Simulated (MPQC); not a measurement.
# HO2 (hydroperoxy) at UHF/STO-3G

What is the vertical electron affinity of HO2 (hydroperoxy) at UHF/STO-3G? 

Program for the calculation: MPQC 2.3.1.

8 further runs of the same task are left out: 1 that didn't finish, 7 set aside as unsound or not needed.

**Experimental background.**

Laser magnetic resonance on the gaseous radical gives the rotational constants. An early determination, taken from a reference work, has A = 20.358 ± 0.003 cm⁻¹, B = 1.1179 ± 0.0008 cm⁻¹ and C = 1.0567 ± 0.0005 cm⁻¹ [3].

Matrix-isolation spectroscopy gives the vibrational fundamentals. A reference work lists the O–H stretch at 3414 cm⁻¹, the bend at 1389 cm⁻¹ and the O–O stretch at 1101 cm⁻¹ [8]. Infrared spectra of carbon-doped solid argon at 10 K, irradiated with vacuum-ultraviolet light, show a band at 1388.5 cm⁻¹ that is assigned to HOO and labelled ν₁ [7]. Its position is that of the bend, usually numbered ν₂. The O–H stretch needs the most care in a comparison: a harmonic calculation on the free molecule should lie higher by roughly 250 cm⁻¹, mostly through anharmonicity, with a matrix shift of some 20 cm⁻¹ included.

Electron spectroscopy of the gas gives a vertical ionisation energy of 11.5 eV for the outermost valence shell [1]. Another reference work gives a first ionisation energy of 11.35 ± 0.01 eV [2]. The lower figure is what would be expected of an adiabatic threshold, so the two need not conflict.

Thermochemical compilations give the enthalpy of formation of the gas from the elements. One evaluation has 15.2 kJ/mol at 0 K and 12.3 kJ/mol at 298 K [4]. An older 298 K value of 13.8 ± 3.3 kJ/mol [6] agrees with the latter within its uncertainty, whereas another old value, 22.2 ± 8 kJ/mol [5], is too high. Zero-point motion raises the 0 K enthalpy by roughly 15 kJ/mol over a purely electronic reaction energy, because the radical holds more zero-point energy than the H₂ and O₂ from which it is formed.

Sources

[1] a printed reference work, on molecular photoionization in astrophysics and aeronomy
[2] a printed reference work, on ionisation energies of gas-phase atoms and small molecules
[3] a printed reference work, on laser magnetic resonance spectra of gaseous free radicals
[4] a printed reference work, on gas-phase enthalpies of formation of atmospheric species
[5] a printed reference work, on heats of formation of free radicals
[6] a printed reference work, on standard thermodynamic properties of minerals and gases
[7] "Laboratory experiments on the low temperature formation of carbonaceous grains in the ISM" (2017, arXiv:1710.08445)
[8] a printed reference work, on vibrational frequencies of small inorganic molecules

This is context; the session makes no direct comparison.

## 1. The structure to begin with

HO2 has 3 atoms, charge 0, and is taken as a doublet. As SMILES, `[O]O`. The coordinates come from a PBE0-D4/def2-TZVP relaxation.

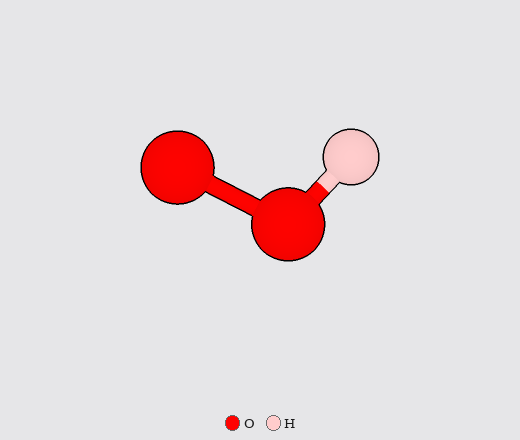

Viewed from a chosen angle; oxygen red, hydrogen pink.

## 2. A single-point energy at UHF/STO-3G

mol.in

```
molecule<Molecule>: (
    symmetry = c1
    unit = angstrom
    { atoms geometry } = {
        O  [ -0.355150       0.941950      -0.088650 ]
        O  [ -0.244540      -0.359400      -0.172440 ]
        H  [ 0.599690      -0.582550       0.261090 ]
    }
)
basis<GaussianBasisSet>: (
    name = "STO-3G"
    molecule = $:molecule
    basisdir = "."
    puream = yes
)
mpqc: (
    checkpoint = no
    savestate = no
    restart = no
    do_energy = yes
    do_gradient = no
    optimize = no
    mole<UHF>: (
        molecule = $:molecule
        basis = $:basis
        total_charge = 0
        multiplicity = 2
        memory = 1000000000
        print_evals = yes
        print_npa = yes
        maxiter = 120
        value_accuracy = 1e-08
        guess_wavefunction<HSOSHF>: (
            molecule = $:molecule
            total_charge = 0
            multiplicity = 2
            memory = 1000000000
            value_accuracy = 1e-3
            basis<GaussianBasisSet>: (
                name = "STO-3G"
                molecule = $:molecule
            )
            guess_wavefunction<ExtendedHuckelWfn>: (
                molecule = $:molecule
                total_charge = 0
                multiplicity = 2
                basis<GaussianBasisSet>: (
                    name = "STO-3G"
                    molecule = $:molecule
                )
            )
        )
    )
)
```

The basis set STO-3G is read from a file made from the Basis Set Exchange's data (not shown).

On the command line:

```sh
$ mpqc mol.in > mol.out
```

The program printed (excerpt; [...] marks lines left out):

```text
MPQC: Massively Parallel Quantum Chemistry
[...]
      HSOSSCF::init: total charge = 0
[...]
      iter     1 energy = -138.8419569157 delta = 6.36694e-01
[...]
  <S^2>      = 0.753444
  total scf energy = -148.1929140998
Value of the MolecularEnergy: -148.1929140998
[...]
      symmetry = c1
[...]
      nbasis = 11
[...]
    nalpha = 9
    nbeta = 8
[...]
```

Run time: 0.16 s. Hardware: 1 thread of Arm Neoverse N1, shared host.

## 3. The singlet anion at the same level

input.in

```
% HO2
molecule<Molecule>: (
  symmetry = c1
  unit = angstrom
  { atoms geometry } = {
    O  [ -0.355150 0.941950 -0.088650 ]
    O  [ -0.244540 -0.359400 -0.172440 ]
    H  [ 0.599690 -0.582550 0.261090 ]
  }
)
basis<GaussianBasisSet>: (
  name = "STO-3G"
  molecule = $:molecule
  basisdir = "."
  puream = yes
)
mpqc: (
  checkpoint = no
  savestate = no
  restart = no
  do_energy = yes
  do_gradient = no
  optimize = no
  mole<CLHF>: (
    molecule = $:molecule
    basis = $:basis
    total_charge = -1
    memory = 1000000000
    print_evals = yes
    print_npa = yes
    maxiter = 120
    value_accuracy = 1e-08
    guess_wavefunction<CLHF>: (
      molecule = $:molecule
      total_charge = -1
      memory = 1000000000
      value_accuracy = 1e-3
      basis<GaussianBasisSet>: (
        name = "STO-2G"
        molecule = $:molecule
      )
    )
  )
)
```

The basis set STO-3G is read from a file made from the Basis Set Exchange's data (not shown).

On the command line:

```sh
$ mpqc -o input.out input.in
```

The program printed (excerpt; [...] marks lines left out):

```text
MPQC: Massively Parallel Quantum Chemistry
[...]
      CLSCF::init: total charge = -1
[...]
      nbasis = 11
[...]
      iter     1 energy = -142.7199917972 delta = 6.93598e-01
[...]
  LUMO is    10   A =   0.998598
  total scf energy = -147.9124010221
Value of the MolecularEnergy: -147.9124010221
[...]
      symmetry = c1
[...]
```

It took 0.12 s on 1 thread of Arm Neoverse N1, shared host.

## 4. What came out

At UHF/STO-3G:

| quantity | value |
| --- | --- |
| doublet HO2: total energy | -148.19291 Eh |
| doublet HO2: ⟨S²⟩ | 0.753 |
| singlet anion: total energy | -147.91240 Eh |
| singlet anion: HOMO energy | 6.41 eV |
| singlet anion: LUMO energy | 27.17 eV |
| singlet anion: HOMO–LUMO gap (to an unbound level, set by the basis) | 20.76 eV |
| vertical electron affinity (to the singlet anion) | -7.633 eV |

The anion lies 7.63 eV (736 kJ/mol) above the neutral: the electron isn't bound at this level, and such a value depends on the basis. Without diffuse functions anions come out too high. Hartree–Fock misses the correlation that binds many anions. In a minimal basis such a difference can be off by several eV, whatever the method. The HOMO (singlet anion) lies at positive energy, 6.41 eV: the electron is unbound at this level or held by a compact basis; values depend on the basis.
